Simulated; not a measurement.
# CrO2: the cost of one run

Method: DFT PBE+U (U_eff = 3.7 eV on Cr 3d), scalar-relativistic, plane waves, PAW.

These runs use a low cutoff (300 eV) and a coarse mesh on purpose, to show what cheap settings give: their numbers aren't properties of the material.

## Step 1: Starting point

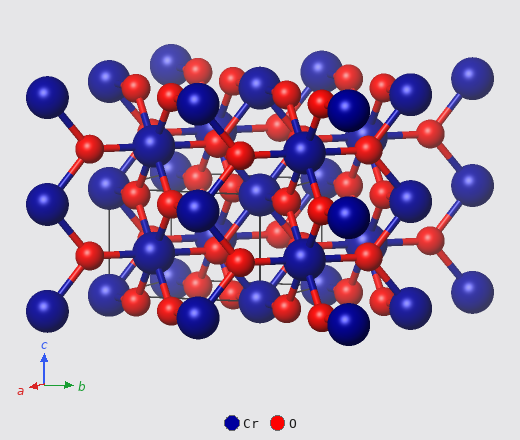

Start, viewed slightly off an axis; chromium blue, oxygen red. 2×2×2 cells are drawn. Atoms on the faces are drawn again on the opposite ones.

Coordinates:

```
CELL_PARAMETERS angstrom
4.42100 0.00000 0.00000
0.00000 4.42100 0.00000
0.00000 0.00000 2.91700
ATOMIC_POSITIONS crystal
Cr 0.00000 0.00000 0.00000
Cr 0.50000 0.50000 0.50000
O 0.30100 0.30100 0.00000
O 0.19900 0.80100 0.50000
O 0.69900 0.69900 0.00000
O 0.80100 0.19900 0.50000
```

The moments start at Cr 2.00 μB.

## Step 2: Seeding the open shells on a coarse mesh

File input.yaml:

```yaml
crystal:
  lattice:
    - [4.421, 0.0, 0.0]
    - [0.0, 4.421, 0.0]
    - [0.0, 0.0, 2.917]
  atoms:
    - { symbol: Cr, position: [0.0, 0.0, 0.0], spin: 2.0 }
    - { symbol: Cr, position: [0.5, 0.5, 0.5], spin: 2.0 }
    - { symbol: O, position: [0.301, 0.301, 0.0] }
    - { symbol: O, position: [0.199, 0.801, 0.5] }
    - { symbol: O, position: [0.699, 0.699, 0.0] }
    - { symbol: O, position: [0.801, 0.199, 0.5] }
basis:
  ecutwfc: 300
  ecutrho_ratio: 4
kpoints:
  mp_grid: { grid: [3, 3, 5] }
hamiltonian:
  xc: pbe
  hubbard: { sites: [{ species: Cr, l: d, u_eff: 3.7 }] }
scf:
  occupations: { method: gaussian, width: 0.05 }
output:
  forces: true
  stress: true
  eigenvalues: true
  populations: true
  hubbard: { sites: [{ species: Cr, l: d }] }
magnetization:
  spin_polarized: true
```

The run is started by

```bash
$ dft run input.yaml --threads 2 --pin off --max-ram 5120MiB --backend cpu --events-out ev --progress --plain --runs-dir out
```

Q: Estimate wall time and peak memory on 2 threads of Arm Neoverse V1, shared host.

About 2.1 s, with a peak of 0.32 GiB.
